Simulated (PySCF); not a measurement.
**CH4S (SMILES CS): levels of theory compared**

Aim: a comparison of 6 runs (B2PLYP/STO-3G, M06-2X/STO-3G, UPBE0/STO-3G, MP2/STO-3G, CCSDT(Q)/STO-3G, QCISD(T)/STO-3G) of CH4S. Input form: a Python script.

The results are computed with PySCF 2.14.0.

2 further runs of the same task are left out: 2 set aside as unsound or not needed.

**Experimental background.**

The best-established values are the rotational constants of the main isotopologue, CH₃³²SH, from a global fit to the torsional states vₜ = 0, 1 and 2: A = 3.4279249 ± 0.0000017, B = 0.4320294 ± 0.0000032 and C = 0.4132203 ± 0.0000021 cm⁻¹ [1]. The work includes millimetre and submillimetre spectra of the gas, taken at room temperature and 20–40 µbar [1]. The constants belong to the rho-axis system, so calculated principal-axis values of A and B must be transformed before comparison; C is unaffected by that rotation.

The same fit gives the threefold term of the methyl torsional barrier as V₃ = 441.69136 ± 0.00024 cm⁻¹, and an earlier fit printed beside it is lower by about 0.25 cm⁻¹ [1]. A compiled value is 443.029 ± 0.07 cm⁻¹ [2]. These differences exceed the fitting errors, perhaps because V₃ depends on the other terms in the torsional model.

Reference works give a first ionisation potential of 9.440 ± 0.005 eV [3], a proton affinity of 773.4 kJ/mol [6] and a total dipole moment of 1.52 D [7]. The standard enthalpy of formation of the gas is listed as −22.34 [4] and −22.3 kJ/mol [5], which agree within rounding. Relative to a static calculation, zero-point motion lowers the proton affinity by roughly 20 kJ/mol and normally leaves B and C slightly below their equilibrium values.

The compiled bond lengths are old microwave results: C–S 1.8170 ± 0.0002 Å and S–H 1.3298 ± 0.004 Å [9]. The narrow C–S uncertainty does not cover the difference between effective and equilibrium structures. The C–H length of 1.1045 ± 0.002 Å [9] is doubtful, being longer than is usual for a methyl C–H bond. Also doubtful for the free molecule is the methyl proton shift of 2.00 ppm [8], since such shifts are commonly tabulated for solutions.

Sources

[1] "Rotational spectroscopy of methyl mercaptan CH$_3$$^{32}$SH at millimeter and submillimeter wavelengths" (2019, arXiv:1908.07790)
[2] a printed reference work, on internal rotation barriers of small gas-phase molecules
[3] a printed reference work, on ionization potentials of molecular species
[4] a printed reference work, on thermodynamic data of sulfur compounds
[5] a printed reference work, on standard thermodynamic properties of carbon compounds
[6] a printed reference work, on gas-phase proton affinities of small molecules
[7] a printed reference work, on selected electric dipole moments of small molecules
[8] a printed reference work, on organic acidities, proton shifts and infrared bands
[9] a printed reference work, on bond lengths and angles of small carbon compounds

This is context; the session makes no direct comparison.

## Step 1: Starting point

CH4S: 6 atoms, total charge 0, spin state singlet. SMILES: `CS`. The C1–H3 distance was set to 1.629 Å, away from the relaxed value. At this shape a bond of the SMILES string is far longer than usual.

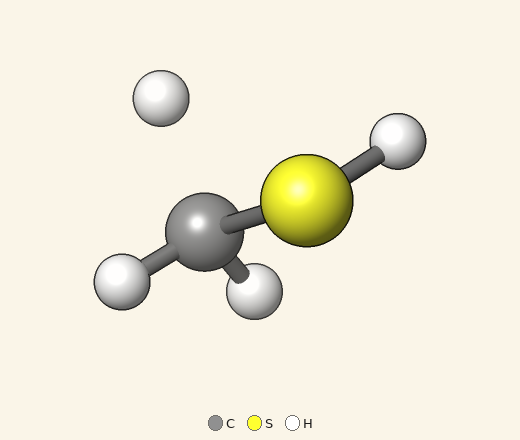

Viewed from a chosen angle; carbon grey, sulfur yellow, hydrogen white.

## Step 2: The energy at B2PLYP/STO-3G (run 1)

run.py reads:

```python
from pyscf import gto, dft, mp

mol = gto.Mole()
mol.atom = '''
C      0.367407    -0.463732    -0.369001
S      1.081377    -0.126082     1.271659
H     -1.177690     0.050770    -0.412920
H      0.403377    -1.540192    -0.503091
H      0.961407     0.025178    -1.135301
H      0.939147     1.196608     1.221839
'''
mol.basis = 'sto-3g'
mol.verbose = 3
mol.spin = 0
mol.max_memory = 1860
mol.build()

mf = dft.RKS(mol, xc='0.53*HF + 0.47*B88, 0.73*LYP')
mf.conv_tol = 1e-10
mf.grids.level = 5
mf.kernel()
if not mf.converged:
    mf = mf.newton().run(mf.mo_coeff, mf.mo_occ)

pt = mp.MP2(mf, frozen=6).run()
e_tot = mf.e_tot + 0.27 * pt.e_corr
print('PT2 part  %.8f' % (0.27 * pt.e_corr))
print(f'total energy: {e_tot:.8f} hartree')
```

Run with:

```bash
OMP_NUM_THREADS=1 python run.py
```

Output:

```text
converged SCF energy = -433.427858205738
E(RMP2) = -433.560173521737  E_corr = -0.132315315999018
E(SCS-RMP2) = -433.576716191681  E_corr = -0.14885798594218
PT2 part  -0.03572514
total energy: -433.46358334 hartree
```

It took 2.8 s on 1 thread of Arm Neoverse V1, shared host; peak memory 0.19 GiB.

## Step 3: A single-point energy at M06-2X/STO-3G (run 2)

run.py reads:

```python
from pyscf import gto, dft

mol = gto.Mole()
mol.atom = '''
C      0.694299    -0.876326    -0.697311
S      2.043506    -0.238260     2.403087
H     -2.225512     0.095941    -0.780306
H      0.762272    -2.910541    -0.950704
H      1.816796     0.047580    -2.145408
H      1.774731     2.261261     2.308941
'''
mol.unit = 'bohr'
mol.verbose = 3
mol.charge = 0
mol.spin = 0
mol.basis = 'sto-3g'
mol.max_memory = 1860
mol.build()

mf = dft.RKS(mol, xc='m06-2x')
mf.grids.level = 5
mf.conv_tol = 1e-10
mf.kernel()
if not mf.converged:
    mf = mf.newton().run(mf.mo_coeff, mf.mo_occ)

e_final = mf.e_tot
print(f'total energy: {e_final:.8f} hartree')
```

Run with:

```bash
OMP_NUM_THREADS=1 python run.py
```

Output:

```text
converged SCF energy = -433.708337380493
total energy: -433.70833738 hartree
```

Wall time 4.2 s (1 thread of Arm Neoverse V1, shared host); peak memory 0.2 GiB.

Runs 3 to 4 aren't shown in full; the table further down has their settings and results.

## Step 4: A single-point energy at CCSDT(Q)/STO-3G (run 5)

input.py reads:

```python
from pyscf import gto, cc

mol = gto.Mole()
mol.atom = '''
C      0.694299    -0.876326    -0.697311
S      2.043506    -0.238260     2.403087
H     -2.225512     0.095941    -0.780306
H      0.762272    -2.910541    -0.950704
H      1.816796     0.047580    -2.145408
H      1.774731     2.261261     2.308941
'''
mol.basis = 'sto-3g'
mol.max_memory = 1860
mol.spin = 0
mol.unit = 'bohr'
mol.verbose = 3
mol.build()

calc0 = mol.RHF()
calc0.conv_tol = 1e-10
calc0.kernel()
if not calc0.converged:
    calc0 = calc0.newton().run(calc0.mo_coeff, calc0.mo_occ)

mycc = cc.CCSDT(calc0, frozen=6)
mycc.kernel()
e_bracket, e_q = mycc.ccsdt_q()
etot = mycc.e_tot + e_q
print('E(%s) = %.9f' % ('CCSDT(Q)', etot))
```

Run with:

```bash
OMP_NUM_THREADS=1 python input.py
```

Output:

```text
converged SCF energy = -432.774821333393
_make_eris_incore_RCCSDT

WARN: A large `blksize` is being used, which may cause large memory consumption
      for storing contraction intermediates. If memory is sufficient, consider using
      `pyscf.cc.rccsdt_highm.RCCSDT` instead.

RCCSDT converged
E(RCCSDT) = -432.9192569118812   E_corr = -0.1444355784882258
E_corr(same-spin) = -0.00534739689263874
E_corr(oppo-spin) = -0.139088181595587
_make_eris_incore_RCCSDT
E(CCSDT(Q)) = -432.919462788
```

Run time: 1.8 s. Hardware: 1 thread of Arm Neoverse V1, shared host; peak memory 0.12 GiB.

## Step 5: The energy at QCISD(T)/STO-3G (run 6)

run.py reads:

```python
from pyscf import gto, cc

system = gto.M(
    atom='''
C      0.367407    -0.463732    -0.369001
S      1.081377    -0.126082     1.271659
H     -1.177690     0.050770    -0.412920
H      0.403377    -1.540192    -0.503091
H      0.961407     0.025178    -1.135301
H      0.939147     1.196608     1.221839
''',
    max_memory=1860,
    charge=0,
    verbose=4,
    basis='sto-3g',
)

hf = system.RHF()
hf.conv_tol = 1e-10
hf.kernel()
if not hf.converged:
    hf = hf.newton().run(hf.mo_coeff, hf.mo_occ)

mycc = cc.QCISD(hf, frozen=6)
mycc.kernel()
e_t = mycc.qcisd_t()
etot = mycc.e_tot + e_t
print('E = %.10f Eh' % etot)
```

Run with:

```bash
OMP_NUM_THREADS=1 python run.py
```

Output:

```text
PySCF version 2.14.0

[... 58 lines left out ...]
converged SCF energy = -432.774821401092
[... 11 lines left out ...]
Init t2, MP2 energy = -432.876600179429  E_corr(MP2) -0.101778778337319
[... 11 lines left out ...]
QCISD converged
[... 2 lines left out ...]
E = -432.9189811852 Eh
```

Wall time 1.2 s (1 thread of Arm Neoverse V1, shared host); peak memory 0.12 GiB.

## Step 6: All runs side by side

```
run            level  frozen core orbitals  follow instability  energy (Eh)  dipole moment (D) of the reference  HOMO energy (eV)  LUMO energy (eV)  wall time
  1    B2PLYP/STO-3G                     6                   –  -433.463583                                0.75             -4.81              5.67      2.8 s
  2    M06-2X/STO-3G                     –                   –  -433.708337                                0.76             -4.83              5.14      4.2 s
  3     UPBE0/STO-3G                     –                 yes  -433.530910                                0.78             -3.52              3.95       14 s
  4       MP2/STO-3G                     6                   –  -432.876600                                0.79             -6.92              8.84     0.78 s
  5  CCSDT(Q)/STO-3G                     6                   –  -432.919463                                0.79             -6.92              8.84      1.8 s
  6  QCISD(T)/STO-3G                     6                   –  -432.918981                                0.79             -6.92              8.84      1.2 s
```

## Step 7: Outcome

```
                                          quantity          value
                               run 6: total energy  -432.91898 Eh
       run 6: dipole moment (Hartree–Fock density)         0.79 D
        run 6: HOMO energy (Hartree–Fock orbitals)       -6.92 eV
        run 6: LUMO energy (Hartree–Fock orbitals)        8.84 eV
      run 6: HOMO–LUMO gap (Hartree–Fock orbitals)       15.76 eV
run 6: correlation energy (6 core orbitals frozen)     -144.2 mEh
                             run 6: (T) correction      -0.99 mEh
                              run 6: T1 diagnostic          0.005
```

In words: Over runs 1, 2, 3 the dipole moment (its size) runs from 0.75 D (B2PLYP/STO-3G) to 0.78 D (UPBE0/STO-3G). A double hybrid's value is that of its SCF part. Over runs 1, 2, 3 the HOMO–LUMO gap runs from 7.48 eV (UPBE0/STO-3G) to 10.48 eV (B2PLYP/STO-3G). Totals of different functionals can't be ranked against each other. In runs 1, 2, 3, 4, 5, 6 the basis is minimal, so the values are rough. All runs together took 24 s, the longest 14 s.
